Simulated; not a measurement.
# CAM-B3LYP/STO-3G run of BF3 (boron trifluoride)

What is the vertical electron affinity of BF3 (boron trifluoride) at CAM-B3LYP/STO-3G? 

The calculation is run with an electronic-structure code.

43 further runs of the same task are left out: 4 that didn't finish, 39 set aside as unsound or not needed.

**What is known from experiment.**

Boron trifluoride is a planar molecule of $D_{3h}$ symmetry. A compiled B–F distance, obtained from electron diffraction and infrared data, is $1.313$ Å [8].

Compiled vibrational fundamentals for the isotopologue $^{10}$BF$_3$ are $888\ \mathrm{cm^{-1}}$ for $\nu_1$ ($A_1'$), $718\ \mathrm{cm^{-1}}$ for $\nu_2$ ($A_2''$), $1505\ \mathrm{cm^{-1}}$ for $\nu_3$ ($E'$) and $482\ \mathrm{cm^{-1}}$ for $\nu_4$ ($E'$) [6]. In absolute terms the boron mass matters most for $\nu_3$, which lies some $50\ \mathrm{cm^{-1}}$ lower in the more abundant $^{11}$BF$_3$, whereas $\nu_1$ leaves the boron atom at rest and is almost unaffected. Compared with a static calculation, vibrational averaging lengthens the bond by a few thousandths of an ångström, and anharmonicity places the fundamentals about 1–2 % below the harmonic wavenumbers.

The compiled enthalpy of formation of the gas from the elements is $-271.082\ \mathrm{kcal\,mol^{-1}}$ at 0 K [1] and $-1135.95 \pm 0.8\ \mathrm{kJ\,mol^{-1}}$ at 298.15 K [2]. The standard molar entropy of the gas at 298.15 K is given as $254.12\ \mathrm{J\,mol^{-1}\,K^{-1}}$ [5].

Compiled ionisation energies from ultraviolet photoelectron spectroscopy cover four bands. The first, assigned to $1a_2'$, has an adiabatic energy of $15.57 \pm 0.02$ eV and a vertical energy of $15.95 \pm 0.02$ eV [4]. In the same order, the values are $16.30 \pm 0.01$ and $16.67 \pm 0.01$ eV for $1e''$, $16.92 \pm 0.01$ and $17.14 \pm 0.01$ eV for $3e'$, and $18.98 \pm 0.01$ and $19.13 \pm 0.02$ eV for $1a_2''$ [4]. The assignment of the first three bands is disputed: another study gives them to $3e'$, $1a_2'$ and $1e''$, in that order [4]. The gap between adiabatic and vertical energies narrows from $0.38$ eV in the first band to $0.15$ eV in the last.

Vacuum-ultraviolet absorption was measured with synchrotron radiation on gas enriched in $^{10}$B, at pressures up to 101 kPa; the uncertainty of $\pm 0.25$ nm on each peak reflects the spectrometer resolution [3]. The absorption in this range is very weak. Peaks occur at $137.88$, $139.41$ and $140.76$ nm in one band, and at $154.56$, $157.37$ and $159.95$ nm in a second [3]. A third band has peaks at $193.97$, $195.59$, $197.04$, $198.62$, $200.16$, $201.70$ and $203.37$ nm, tentatively read as a vibrational series of a transition that changes the molecular symmetry [3]. Neighbouring peaks in this band are about $0.05$ eV apart; if the reading is right, they mark vibronic levels, and no single one gives the vertical excitation energy. At shorter wavelengths, earlier work quoted in the same paper found its longest-wavelength distinctive feature at 95 nm, with a peak cross section of 45 Mb [3].

The compiled average dipole polarizability of the ground state is $3.31 \times 10^{-24}\ \mathrm{cm^3}$ [7]. This is well above the usual electronic polarizability, about $2.4 \times 10^{-24}\ \mathrm{cm^3}$, and is unsuited to comparison with a purely electronic result.

Compiled nuclear magnetic resonance data give a $^{19}$F shift of $-131$ ppm relative to CFCl$_3$, a $^{11}$B shift of $10$ ppm relative to Et$_2$O·BF$_3$, and a one-bond $^{11}$B–$^{19}$F coupling of $15$ Hz [9].

Sources

[1] a printed reference work, on thermochemical data of barium, beryllium, bismuth, boron compounds
[2] a printed reference work, on standard thermochemical values of elements and compounds
[3] "High-resolution, vacuum-ultraviolet absorption spectrum of boron trifluoride" (2014, arXiv:1410.4737)
[4] a printed reference work, on ultraviolet photoelectron ionization energies of small molecules
[5] a printed reference work, on thermodynamic functions of common elements and compounds
[6] a printed reference work, on vibrational frequencies of planar XY3 molecules and ions
[7] a printed reference work, on average electric dipole polarizabilities of molecules
[8] a printed reference work, on gas-phase structures of small inorganic molecules
[9] a printed reference work, on NMR chemical shifts and coupling constants of heteronuclei

The runs below aren't set against these values.

## Step 1: The molecule

The species is BF3 (4 atoms), meant as a singlet with charge 0. As SMILES, `FB(F)F`. Geometry: relaxed at PBE0-D4/def2-TZVP.

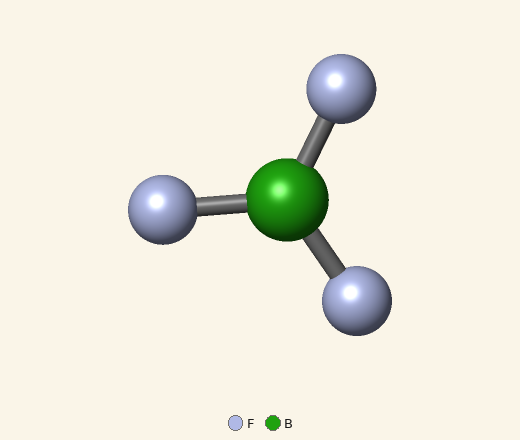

The structure, seen from a chosen angle (fluorine light blue, boron green).

## Step 2: A single-point energy at CAM-B3LYP/STO-3G

job.yaml reads:

```yaml
crystal:
  periodic: [false, false, false]
  atoms:
    - {symbol: F, position_ang: [0.543870, 0.210740, 1.174280]}
    - {symbol: B, position_ang: [0.000020, -0.000000, 0.000010]}
    - {symbol: F, position_ang: [-0.265170, -1.223510, -0.389620]}
    - {symbol: F, position_ang: [-0.278730, 1.012770, -0.784660]}
basis:
  gaussian:
    orbitals: STO-3G
hamiltonian:
  xc: {name: CAM-B3LYP}
accuracy: high
```

The run is started by

```bash
$ dft run job.yaml --threads 1 --pin off --max-ram 3480MiB --events-out events.jsonl --progress --plain --runs-dir runs
```

Standard output:

```text
Warning: RAYON_NUM_THREADS=1 ignored (pool sized by the plan → 1); use --threads N
Functional definition: CAM-B3LYP
  name "CAM-B3LYP"
  parameter alpha = 0.19
  parameter beta = 0.46
  parameter omega = 0.33/bohr
  parameter ac = 0.81
  exchange = (1 - alpha - beta)*b88_x + beta*b88_x_sr(omega) + alpha*exact_x + beta*exact_x_lr(omega)
  correlation = (1 - ac)*vwn5_c + ac*lyp_c
366 factors; integrals over basis functions are off by at most 3.2e-8 eV
158 factors; integrals over basis functions are off by at most 6.5e-10 eV
mean field evaluation 1: about -8699.2926 eV, gradient 2.4e1 eV
mean field evaluation 2: about -8700.6569 eV, gradient 1.6e1 eV
mean field evaluation 4: about -8701.3158 eV, gradient 7.3e-2 eV
mean field evaluation 8: about -8701.2999 eV, gradient 6.6e-4 eV
mean field evaluation 16: about -8701.2999 eV, gradient 3.3e-8 eV
mean field -8701.29993392 eV, -319.7668746186 hartree, gradient 3.3e-8 eV, S^2 0.000000; 0 other end points of the search recorded, 0 dependent functions left out
reference -8701.29994272 eV, -319.7668749420 hartree; 16, 16 occupied and 4, 4 virtual orbitals, 366 factors
Total energy: -8701.29994272 eV, -319.7668749420 hartree
```

Wall time 1.2 s (1 thread of Arm Neoverse V1, shared host); peak memory 0.093 GiB.

## Step 3: The doublet anion at the same level

molecule.yaml reads:

```yaml
crystal:
  periodic: [false, false, false]
  atoms:
    - symbol: F
      position_ang: [0.543870, 0.210740, 1.174280]
    - symbol: B
      position_ang: [0.000020, -0.000000, 0.000010]
    - symbol: F
      position_ang: [-0.265170, -1.223510, -0.389620]
    - symbol: F
      position_ang: [-0.278730, 1.012770, -0.784660]
basis:
  gaussian: {orbitals: STO-3G}
total_charge: -1
magnetization: {spin_polarized: true, initial_magnetization: 1}
hamiltonian: {xc: {name: CAM-B3LYP}}
accuracy: high
```

The run is started by

```bash
$ dft run molecule.yaml --threads 1 --pin off --max-ram 3480MiB --events-out events.jsonl --progress --plain --runs-dir runs
```

Standard output, shortened:

```text
Warning: RAYON_NUM_THREADS=1 ignored (pool sized by the plan → 1); use --threads N
[... 8 set-up lines as earlier in the session ...]
366 factors; integrals over basis functions are off by at most 3.2e-8 eV
158 factors; integrals over basis functions are off by at most 6.5e-10 eV
mean field evaluation 1: about -8691.9272 eV, gradient 7.0e0 eV
mean field evaluation 2: about -8692.2528 eV, gradient 1.3e0 eV
mean field evaluation 4: about -8692.2635 eV, gradient 6.4e-2 eV
mean field evaluation 8: about -8692.2663 eV, gradient 1.1e-3 eV
mean field -8692.26628345 eV, -319.4348940872 hartree, gradient 2.7e-8 eV, S^2 0.751223; 0 other end points of the search recorded, 0 dependent functions left out
reference -8692.26629247 eV, -319.4348944185 hartree; 17, 16 occupied and 3, 4 virtual orbitals, 366 factors
Total energy: -8692.26629247 eV, -319.4348944185 hartree
```

It took 2 s on 1 thread of Arm Neoverse V1, shared host; peak memory 0.12 GiB.

## Step 4: Results

At CAM-B3LYP/STO-3G:

```
                                         quantity          value
                        singlet BF3: total energy  -319.76687 Eh
                      doublet anion: total energy  -319.43489 Eh
                              doublet anion: ⟨S²⟩          0.751
vertical electron affinity (to the doublet anion)      -9.034 eV
```

What this shows: The anion lies 9.03 eV (872 kJ/mol) above the neutral: the electron isn't bound at this level, and such a value depends on the basis. Without diffuse functions anions come out too high. In a minimal basis such a difference can be off by several eV, whatever the method.
